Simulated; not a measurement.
# Co (Cobalt): from the listed structure to its properties, part 2 of 3

This session takes Co (Cobalt) and sets out to find the equilibrium cell and see whether it has a gap, which orbitals make up the states near it and how charge is shared.

DFT r2SCAN, scalar-relativistic, plane waves, PAW. The steps go on from the part before.

## 3. Full relaxation

input.yaml reads:

```yaml
crystal:
  lattice:
    - [2.5074, 0.0, 0.0]
    - [-1.2537, 2.1714720974, 0.0]
    - [0.0, 0.0, 4.0699]
  atoms:
    - { symbol: Co, position: [0.3333333333, 0.6666666667, 0.25], spin: 2.17 }
    - { symbol: Co, position: [0.6666666667, 0.3333333333, 0.75], spin: 2.17 }
basis:
  ecutwfc: 500
kpoints:
  mp_grid: { grid: [21, 21, 10] }
hamiltonian:
  xc: r2scan
scf:
  occupations: { method: gaussian, width: 0.1 }
output:
  forces: true
  stress: true
  eigenvalues: true
  populations: true
  write_density: true
  write_potential: true
  elf: true
  volumetric_format: npy
magnetization:
  spin_polarized: true
relax:
  adjacent_minimum: "off"
  f_tol: 0.005
  max_steps: 80
  cell: { stress_tol: 0.05 }
```

On the command line:

```
$ dft run input.yaml --threads 1 --pin off --max-ram 2560MiB --backend cpu --events-out ev --progress --plain --runs-dir out
```

What it wrote:

```text
Warning: RAYON_NUM_THREADS=1 ignored (pool sized by the plan → 1); use --threads N
Engine: dft, x86_64-unknown-linux-gnu
Pseudopotentials: kind: paw
Pseudopotential: Co, paw, valence charge 17, recommended cutoff 500 eV (meta_gga), Co.paw
Functional definition: r2SCAN
  parameter k0 = 0.174
  parameter k1 = 0.065
  parameter a1 = 4.9479
  exchange = r2scan_x(k0 = k0, k1 = k1, a1 = a1)
  correlation = r2scan_c
Crystal: 2 atoms, lattice volume = 22.160 Å³
Basis set: ecut = 500 eV, 573 PW (Γ), exchange–correlation on 80×80×120 points (64 copies of the dense FFT grid, shifted against one another)
Bands: 24, of which v1, the nominal top of the filled ones, is band 17 counted from 1 (16 counted from 0)
Symmetry: 24 space group operations
Space group: P63/mmc (ITA 194), of the structure as read, at distance tolerance 2.8e-5 Å
Magnetic group: BNS 194.263 (UNI 1493), of the structure as read, at distance tolerance 2.8e-5 Å
k-points: 288 of 4410
Non-local potential: Co, projectors of the file, l = 0: 3, l = 1: 2, l = 2: 3, l = 3: 1
PAW form: soft (Blöchl's): semilocal exchange-correlation on the pseudo side does not see the compensation charge
PAW frozen core: Co, regenerated for the run's functional (the file was generated under x = pbe(κ = 0.804, μ = 0.2195149727645171), c = pbe(β = 0.06672455060314922))
PAW one-centre angular grid: Co, 590 points (default); XC on 160 Gauss nodes
Initial density: superposition of atomic densities (chi_scale 0.1, normalization cell)
Starting moments: Σ|m| = 4.34 μB on 2 of 2 sites
Initial wavefunctions: pseudopotential atomic-orbital guess
Functional: x = r2scan, c = r2scan; τ floored in thin density (d = 2e-4 eV/Å³)
SCF iter   1: F=—  HF=-10262.217616 eV  |F-HF|=—  |Δ(HF+E_count)|=         —  Δρ=9.68e-2 (↑2.45e-2 ↓9.68e-2)  dr2=1.89e0  dr2_τ=1.68e-2  dr2_m=2.91e-1  M=3.998 μB ∫|m|=4.252 μB  β_m=1.00  ethr=3.10e-3  ⟨swp⟩=5.4  Hψ=51478  notcnv=0
Mixer restart at iter 1: flushing history
preconditioner: auto → none  [metal: Δε(μ)=0.001 eV  Ē_g=11.004 eV  σ=0.100 eV  W_gap=0.00  n_scr=8 (ndim 8)  ℏωp=33.5 eV  f_vac=0.000  D(μ)=1.58/eV (n_scr^D=22)  sad-step TF]
SCF iter   2: F=—  HF=-10261.870544 eV  |F-HF|=—  |Δ(HF+E_count)|=   3.47e-1  Δρ=2.20e-2 (↑8.70e-3 ↓2.20e-2)  dr2=1.34e-1  dr2_τ=1.65e-2  dr2_m=1.94e-2  M=3.872 μB ∫|m|=4.381 μB  β_m=1.00  ethr=3.10e-3  ⟨swp⟩=2.2  Hψ=24100  notcnv=0  defer=1114  κ⁻¹=1.0e0(r=1)
SCF iter   3: F=—  HF=-10262.346201 eV  |F-HF|=—  |Δ(HF+E_count)|=         —  Δρ=1.05e-2 (↑5.55e-3 ↓1.05e-2)  dr2=1.30e-2  dr2_τ=8.59e-4  dr2_m=3.49e-3  M=3.760 μB ∫|m|=4.384 μB  β_m=1.00  ethr=3.93e-4  ⟨swp⟩=2.1  Hψ=19217  notcnv=0  defer=1121
Mixer restart at iter 3: flushing history
SCF iter   4: F=—  HF=-10262.624771 eV  |F-HF|=—  |Δ(HF+E_count)|=   2.79e-1  Δρ=8.50e-3 (↑4.39e-3 ↓8.50e-3)  dr2=1.18e-2  dr2_τ=4.75e-4  dr2_m=1.34e-3  M=3.716 μB ∫|m|=4.358 μB  β_m=1.00  ethr=3.81e-5  ⟨swp⟩=2.4  Hψ=27187  notcnv=0  defer=1107  κ⁻¹=1.0e0(r=1)
SCF iter   5: F=—  HF=-10262.788018 eV  |F-HF|=—  |Δ(HF+E_count)|=   1.63e-1  Δρ=7.02e-3 (↑3.08e-3 ↓7.02e-3)  dr2=9.18e-3  dr2_τ=3.02e-4  dr2_m=1.03e-3  M=3.684 μB ∫|m|=4.335 μB  β_m=1.00  ethr=3.48e-5  ⟨swp⟩=2.2  Hψ=25034  notcnv=0  defer=1107  κ⁻¹=8.0e-2(r=2)
SCF iter   6: F=—  HF=-10263.001642 eV  |F-HF|=—  |Δ(HF+E_count)|=   2.14e-1  Δρ=4.55e-3 (↑1.16e-3 ↓4.55e-3)  dr2=4.06e-3  dr2_τ=2.01e-5  dr2_m=9.36e-4  M=3.593 μB ∫|m|=4.258 μB  β_m=1.00  ethr=2.70e-5  ⟨swp⟩=2.0  Hψ=26826  notcnv=0  defer=1105  κ⁻¹=4.4e-3(r=3)
SCF iter   7: F=—  HF=-10263.029670 eV  |F-HF|=—  |Δ(HF+E_count)|=   2.80e-2  Δρ=2.39e-3 (↑8.16e-4 ↓2.39e-3)  dr2=3.12e-4  dr2_τ=6.54e-6  dr2_m=4.76e-4  M=3.530 μB ∫|m|=4.195 μB  β_m=1.00  ethr=1.19e-5  ⟨swp⟩=2.0  Hψ=28764  notcnv=0  defer=1109  κ⁻¹=1.9e-3(r=4)
SCF iter   8: F=—  HF=-10263.030205 eV  |F-HF|=—  |Δ(HF+E_count)|=   5.35e-4  Δρ=4.25e-4 (↑1.26e-4 ↓4.25e-4)  dr2=2.35e-5  dr2_τ=1.81e-7  dr2_m=1.24e-5  M=3.548 μB ∫|m|=4.212 μB  β_m=1.00  ethr=9.16e-7  ⟨swp⟩=2.0  Hψ=25684  notcnv=0  defer=1099  κ⁻¹=2.1e-4(r=5)
SCF iter   9: F=—  HF=-10263.031398 eV  |F-HF|=—  |Δ(HF+E_count)|=   1.19e-3  Δρ=1.72e-4 (↑1.65e-4 ↓1.72e-4)  dr2=9.63e-7  dr2_τ=6.98e-8  dr2_m=5.06e-6  M=3.541 μB ∫|m|=4.205 μB  β_m=1.00  ethr=6.91e-8  ⟨swp⟩=2.0  Hψ=23884  notcnv=0  defer=1105  κ⁻¹=1.2e-5(r=6)
SCF iter  10: F=—  HF=-10263.031674 eV  |F-HF|=—  |Δ(HF+E_count)|=   2.76e-4  Δρ=1.15e-4 (↑1.08e-4 ↓1.15e-4)  dr2=3.39e-7  dr2_τ=1.99e-8  dr2_m=2.17e-6  M=3.539 μB ∫|m|=4.201 μB  β_m=1.00  ethr=2.83e-9  ⟨swp⟩=2.5  Hψ=26226  notcnv=0  defer=1108  κ⁻¹=3.0e-6(r=7)
SCF iter  11: F=—  HF=-10263.031799 eV  |F-HF|=—  |Δ(HF+E_count)|=   1.24e-4  Δρ=2.17e-5 (↑1.78e-5 ↓2.17e-5)  dr2=5.27e-8  dr2_τ=5.55e-9  dr2_m=1.26e-8  M=3.535 μB ∫|m|=4.196 μB  β_m=1.00  ethr=9.96e-10  ⟨swp⟩=3.2  Hψ=30836  notcnv=0  defer=1109  κ⁻¹=3.7e-7(r=8)
SCF iter  12: F=—  HF=-10263.031797 eV  |F-HF|=—  |Δ(HF+E_count)|=   2.03e-6  Δρ=1.93e-5 (↑1.93e-5 ↓1.22e-5)  dr2=2.89e-8  dr2_τ=2.71e-9  dr2_m=1.79e-8  M=3.534 μB ∫|m|=4.195 μB  β_m=1.00  ethr=1.55e-10  ⟨swp⟩=2.5  Hψ=25213  notcnv=0  defer=1109  κ⁻¹=7.9e-7(r=8)
SCF iter  13: F=—  HF=-10263.031798 eV  |F-HF|=—  |Δ(HF+E_count)|=   1.69e-6  Δρ=1.31e-5 (↑1.31e-5 ↓6.93e-6)  dr2=7.81e-9  dr2_τ=2.58e-10  dr2_m=1.51e-8  M=3.534 μB ∫|m|=4.195 μB  β_m=1.00  ethr=8.51e-11  ⟨swp⟩=2.1  Hψ=23833  notcnv=0  defer=1109  κ⁻¹=8.5e-8(r=8)
SCF iter  14: F=—  HF=-10263.031799 eV  |F-HF|=—  |Δ(HF+E_count)|=   6.49e-7  Δρ=5.76e-6 (↑5.76e-6 ↓5.44e-6)  dr2=1.58e-9  dr2_τ=7.25e-11  dr2_m=4.67e-9  M=3.534 μB ∫|m|=4.195 μB  β_m=1.00  ethr=2.30e-11  ⟨swp⟩=2.3  Hψ=24100  notcnv=0  defer=1109  κ⁻¹=1.3e-8(r=8)
SCF iter  15: F=—  HF=-10263.031799 eV  |F-HF|=—  |Δ(HF+E_count)|=   3.35e-7  Δρ=3.51e-6 (↑8.21e-7 ↓3.51e-6)  dr2=1.34e-9  dr2_τ=6.47e-12  dr2_m=7.06e-10  M=3.535 μB ∫|m|=4.196 μB  β_m=1.00  ethr=4.65e-12  ⟨swp⟩=2.9  Hψ=27187  notcnv=0  defer=1109  κ⁻¹=4.1e-8(r=8)
SCF iter  16: F=-10263.031799 eV  HF=-10263.031799 eV  |F-HF|=5.04e-10  |Δ(HF+E_count)|=   4.34e-8  Δρ=1.56e-6 (↑6.03e-7 ↓1.56e-6)  dr2=6.20e-10  dr2_τ=1.95e-12  dr2_m=6.21e-11  M=3.535 μB ∫|m|=4.196 μB  ethr=3.93e-12  ⟨swp⟩=9.1  Hψ=87538  notcnv=0
the search or the solves at the SCF's close seem to have found levels that the self-consistency loop had missed (the run counts 1). By its estimate they hold under 1e-12 electrons; where the run keeps them, the occupations were computed again with them
SCF 1 converged in 16 iterations: F = -10263.031799 eV  dr2 = 6.20e-10
relax step   1: F+E_penalty+E_count = -10263.03179935 eV  Δ(F+E_penalty+E_count) = +0.000e0 eV  max|allowed force component| = 9.252e-18 eV/Å  Δτ_max = 0.0000 Å  P = -8.989 GPa  Ω = 22.160 Å³  (16 SCF iters, dr2 threshold 1.00e-7 eV, accepted)
[... from here on, the SCF cycles and remarks between the steps are left out ...]
relax step   2: F+E_penalty+E_count = -10263.05453923 eV  Δ(F+E_penalty+E_count) = -2.274e-2 eV  max|allowed force component| = 7.401e-17 eV/Å  Δτ_max = 0.0000 Å  P = -4.151 GPa  Ω = 21.627 Å³  energy of the carried Pulay correction = +4.687e-4 eV  (12 SCF iters, dr2 threshold 2.00e-7 eV, accepted)
relax step   3: F+E_penalty+E_count = -10263.06003991 eV  Δ(F+E_penalty+E_count) = -5.501e-3 eV  max|allowed force component| = 4.395e-17 eV/Å  Δτ_max = 0.0000 Å  P = +0.513 GPa  Ω = 21.190 Å³  energy of the carried Pulay correction = +8.618e-4 eV  (13 SCF iters, dr2 threshold 2.00e-7 eV, accepted)
relax step   4: F+E_penalty+E_count = -10263.06007714 eV  Δ(F+E_penalty+E_count) = -3.722e-5 eV  max|allowed force component| = 3.701e-17 eV/Å  Δτ_max = 0.0000 Å  P = -0.025 GPa  Ω = 21.237 Å³  energy of the carried Pulay correction = +8.191e-4 eV  (8 SCF iters, dr2 threshold 2.00e-7 eV, accepted)
relax step   5: F+E_penalty+E_count = -10263.06007959 eV  Δ(F+E_penalty+E_count) = -2.458e-6 eV  max|allowed force component| = 2.313e-18 eV/Å  Δτ_max = 0.0000 Å  P = -0.003 GPa  Ω = 21.235 Å³  energy of the carried Pulay correction = +8.210e-4 eV  (7 SCF iters, dr2 threshold 9.16e-9 eV, accepted)
relax step   6: F+E_penalty+E_count = -10263.05937864 eV  Δ(F+E_penalty+E_count) = +7.010e-4 eV  max|allowed force component| = 0.000e0 eV/Å  Δτ_max = 0.0000 Å  P = -0.043 GPa  Ω = 21.235 Å³  stress off target by 5.21e-2 GPa  SCF on the basis re-selected at this cell (its energy is not comparable with the rows above)  (13 SCF iters)
relax step   7: F+E_penalty+E_count = -10263.05938267 eV  Δ(F+E_penalty+E_count) = -4.035e-6 eV  max|allowed force component| = 6.708e-17 eV/Å  Δτ_max = 0.0000 Å  P = -0.001 GPa  Ω = 21.231 Å³  energy of the carried Pulay correction = +3.475e-6 eV  (7 SCF iters, dr2 threshold 6.79e-9 eV, accepted)
relax step   8: F+E_penalty+E_count = -10263.05937985 eV  Δ(F+E_penalty+E_count) = +2.823e-6 eV  max|allowed force component| = 7.170e-17 eV/Å  Δτ_max = 0.0000 Å  P = -0.001 GPa  Ω = 21.231 Å³  stress off target by 2.94e-3 GPa  SCF on the basis re-selected at this cell (its energy is not comparable with the rows above)  (10 SCF iters)
basis re-selected at this cell: Δ(F+E_penalty+E_count) = +2.823e-6 eV, ΔP = -0.001 GPa vs the last step (what re-selecting the basis moved, of the pressure what is left beyond the Pulay correction that the steps carried, after the strain that the cell walked since its last selection, with what the two solves' SCF thresholds leave and, on support functions, any second-order correction that the steps lacked; it is no measure of the basis error at this ecutwfc). This SCF's stress stands 2.94e-3 GPa from its target on what of the cell is left free (relax.cell.stress_tol is 5.00e-2 GPa) and its largest allowed force component is 7.17e-17 eV/Å (relax.f_tol is 5.00e-3 eV/Å): within both
SCF converged after 10 iterations
Stability not checked: this state was not tested for a lower state beside it, because the mixer in use, unlike msr1, does not test its closes by its own steps (another_mixer; see scf.mixing.algorithm and scf.lower_state_search)
Magnetization: 3.4825 μB (18.7412 up, 15.2588 down)
Absolute magnetization: 4.1118 μB (∫|ρ↑−ρ↓|, with the PAW one-centre terms)
Spin contamination: 0.1342 ħ² per cell (⟨S²⟩ above its minimum at these occupations)
Per-site moments (μB) at R_I (Å): [(1.8786788601454787, 1.016477985116327), (1.8786788601454796, 1.016477985116327)]
Free energy (F): -10263.059380 eV
Harris-Foulkes:  -10263.059380 eV  (|F-HF|=0.00e0)
Internal energy: -10263.051746 eV  (E = F + TS)
E sigma→0 (E₀):  -10263.055563 eV
Entropy (-TS):   -0.007633 eV (-3.817 meV/atom)
Fermi energy:    19.243566 eV
--- Per-component energies (eV) ---
  E_band       = -522.694152
  E_kinetic    = 909.283200
  E_local      = -5605.131625  (includes V_loc(G=0)·N_el)
  E_nonlocal   = 911.910850
  E_hartree    = 2353.448502
  E_xc         = -315.749961
  E_vxc        = -460.614870  (∫ρ·V_xc dr)
  E_paw        = -3047.438292  (= ΣΔE_a)
  E_vpaw       = -1014.534250  (= ΣTr[D̂ρ^β])
  E_aug_tail   = 0.000074  (compensation charges beyond the density's cutoff)
  E_vtau       = 29.495645  (kinetic-family band-sum trace: ∫τ·v_τ [+ j·A + Jᵃ·Aᵃ] dr)
  E_ewald      = -5468.784083
  E_core_change = -0.590412  (= ΣΔE_core)
  E_smearing   = -0.007633  (= −TS)
  E_closure    = -0.000000  (closes the sum)
  Σ components = -10263.059380   (vs F -10263.059380, Δ=0.00e0)
--- Forces (eV/Å), atoms counted from 1 ---
  atom   1  Co     0.00000000     0.00000000     0.00000000
  atom   2  Co    -0.00000000    -0.00000000     0.00000000
  max |Σ_I F_I| component: 1.39e-17 eV/Å
--- Stress (GPa, compression-positive) ---
       -0.000501       0.000000       0.000000
        0.000000      -0.000501      -0.000000
        0.000000      -0.000000      -0.002938
  P = ⅓ Tr σ = -0.0013 GPa (-0.013 kbar)
--- Band table (eV; the first three rows and the last of 576) ---
  k-point 0 ↑: bands = ["-81.1369", "-81.0787", "-43.0943", "-42.7826", "-42.7826", "-42.7481", "-42.7334", "-42.7334", "9.6500", "13.3248", "15.7976", "15.8456", "15.8456", "16.1568", "16.1568", "16.5083", "16.5083", "17.6246", "17.6246", "18.8386", "25.4710", "41.9365", "44.6459", "44.6459"]
  k-point 1 ↑: bands = ["-81.1355", "-81.0802", "-43.0860", "-42.7814", "-42.7814", "-42.7567", "-42.7346", "-42.7346", "9.7555", "13.3142", "15.7720", "15.8163", "15.8163", "16.1290", "16.1290", "16.5737", "16.5737", "17.6192", "17.6192", "18.3837", "26.1198", "41.8975", "44.3360", "44.7396"]
  k-point 2 ↑: bands = ["-81.1313", "-81.0843", "-43.0617", "-42.7817", "-42.7779", "-42.7779", "-42.7381", "-42.7381", "10.0671", "13.2570", "15.7019", "15.7623", "15.7623", "16.0546", "16.0546", "16.7324", "16.7324", "17.4076", "17.5964", "17.5964", "27.6993", "41.5207", "42.6323", "44.3949"]
  k-point 287 ↓: bands = ["-78.0447", "-78.0447", "-40.0521", "-40.0521", "-39.9705", "-39.9705", "-39.8035", "-39.8035", "16.3020", "16.3020", "16.5022", "16.5022", "17.1783", "17.1783", "19.1704", "19.1704", "20.5569", "20.5569", "25.6969", "25.6969", "27.4804", "27.4804", "30.0765", "30.0765"]
--- Relaxed structure (6 steps of the walk, 6 accepted, 2 SCFs on fresh bases) ---
  F+E_penalty+E_count = -10263.05937985 eV   max|allowed force component| = 7.170e-17 eV/Å   (the final SCF, on the basis selected at the relaxed cell)
  cell:  # Å, volume = 21.2310 Å³
    - [2.469620765387786, 0.0, 0.0]
    - [-1.234810382693893, 2.1387543205393915, 0.0]
    - [0.0, 0.0, 4.0195615629833386]
  atoms:
    - { symbol: Co, position: [0.3333333333333334, 0.6666666666666669, 0.25] }
    - { symbol: Co, position: [0.6666666666666666, 0.3333333333333334, 0.7499999999999999] }
--- Löwdin populations: 2 sites ---
  site symbol       q [e]    m [muB]
     0     Co     16.7617     1.8510
     1     Co     16.7617     1.8510
  spilling = 0.014019 (of n_electrons = 34.000000)
```

Run time: 4.8 min. Hardware: 1 thread of an x86-64 CPU, shared host; peak memory 0.68 GiB.

The steps of the relaxation:

| step | E - E(step 1) (eV/cell) | largest force component (eV/Å) | pressure (GPa) | volume (Å³) |
| --- | --- | --- | --- | --- |
| 1 | 0.0000 | 0.0000 | -8.99 | 22.16 |
| 2 | -0.0227 | 0.0000 | -4.15 | 21.63 |
| 3 | -0.0282 | 0.0000 | 0.51 | 21.19 |
| 4 | -0.0283 | 0.0000 | -0.03 | 21.24 |
| 5 | -0.0283 | 0.0000 | 0.00 | 21.23 |
| 6 | -0.0276 | 0.0000 | -0.04 | 21.23 |
| 7 | -0.0276 | 0.0000 | 0.00 | 21.23 |
| 8 | -0.0276 | 0.0000 | 0.00 | 21.23 |

Step 1 is the start. Steps 6, 8 each repeat the geometry before them on a plane-wave basis chosen anew, so the energy can jump there without any move.

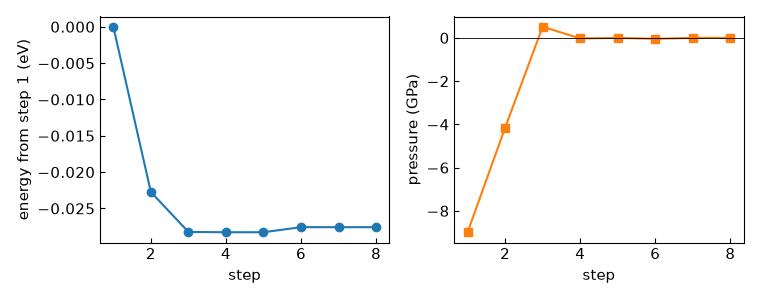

Energy and pressure along the relaxation.

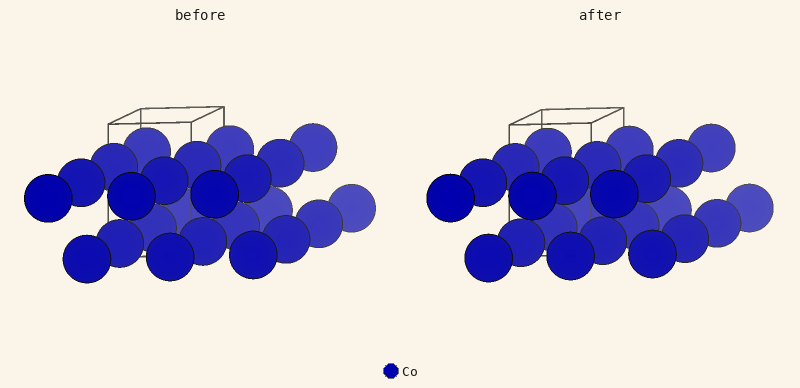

Before and after, at one scale. The change is too small to see at this scale.

|  | before | after | change |
| --- | --- | --- | --- |
| a (Å) | 2.507 | 2.470 | -1.5 % |
| b (Å) | 2.507 | 2.470 | -1.5 % |
| c (Å) | 4.070 | 4.020 | -1.2 % |
| volume (Å³/atom) | 11.08 | 10.62 | -4.2 % |
| shortest distance (Å) | 2.497 | 2.464 | -1.3 % |
| space group (0.01 Å) | P6_3/mmc | P6_3/mmc | same |

Forces and stress were held to the start's 24 operations: a distortion of lower symmetry was not tested.

By site:

| atom | moment in the atom's sphere (μB) | Löwdin electrons |
| --- | --- | --- |
| Co1 | 1.88 | 16.76 |
| Co2 | 1.88 | 16.76 |

The Löwdin counts miss 0.48 of the 34 electrons, which the atomic orbitals do not span, so they are no charges.

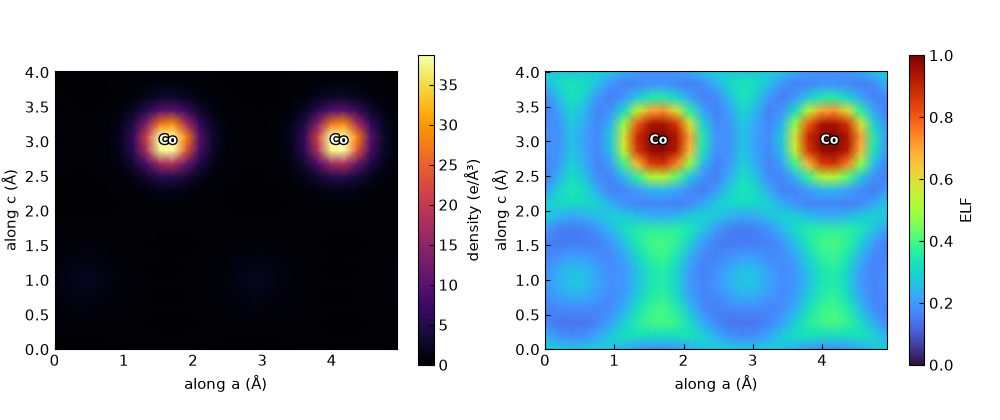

Density (left) and ELF (right) in a lattice plane of the grid's cell (edges 2.47 and 4.02 Å, at 0.333 of the third edge), which holds Co. Only atoms in the plane are labelled; the density scale stops at 38.67 e/Å³. Both are smooth fields of the valence electrons: close to the nuclei they are not physical.

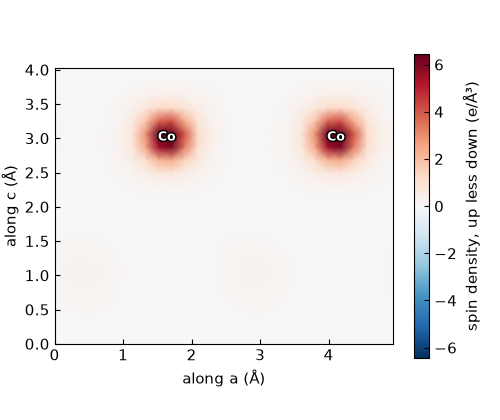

Spin density in a lattice plane of the grid's cell (edges 2.47 and 4.02 Å, at 0.333 of the third edge), which holds Co.

(Continued in part 3 of 3.)
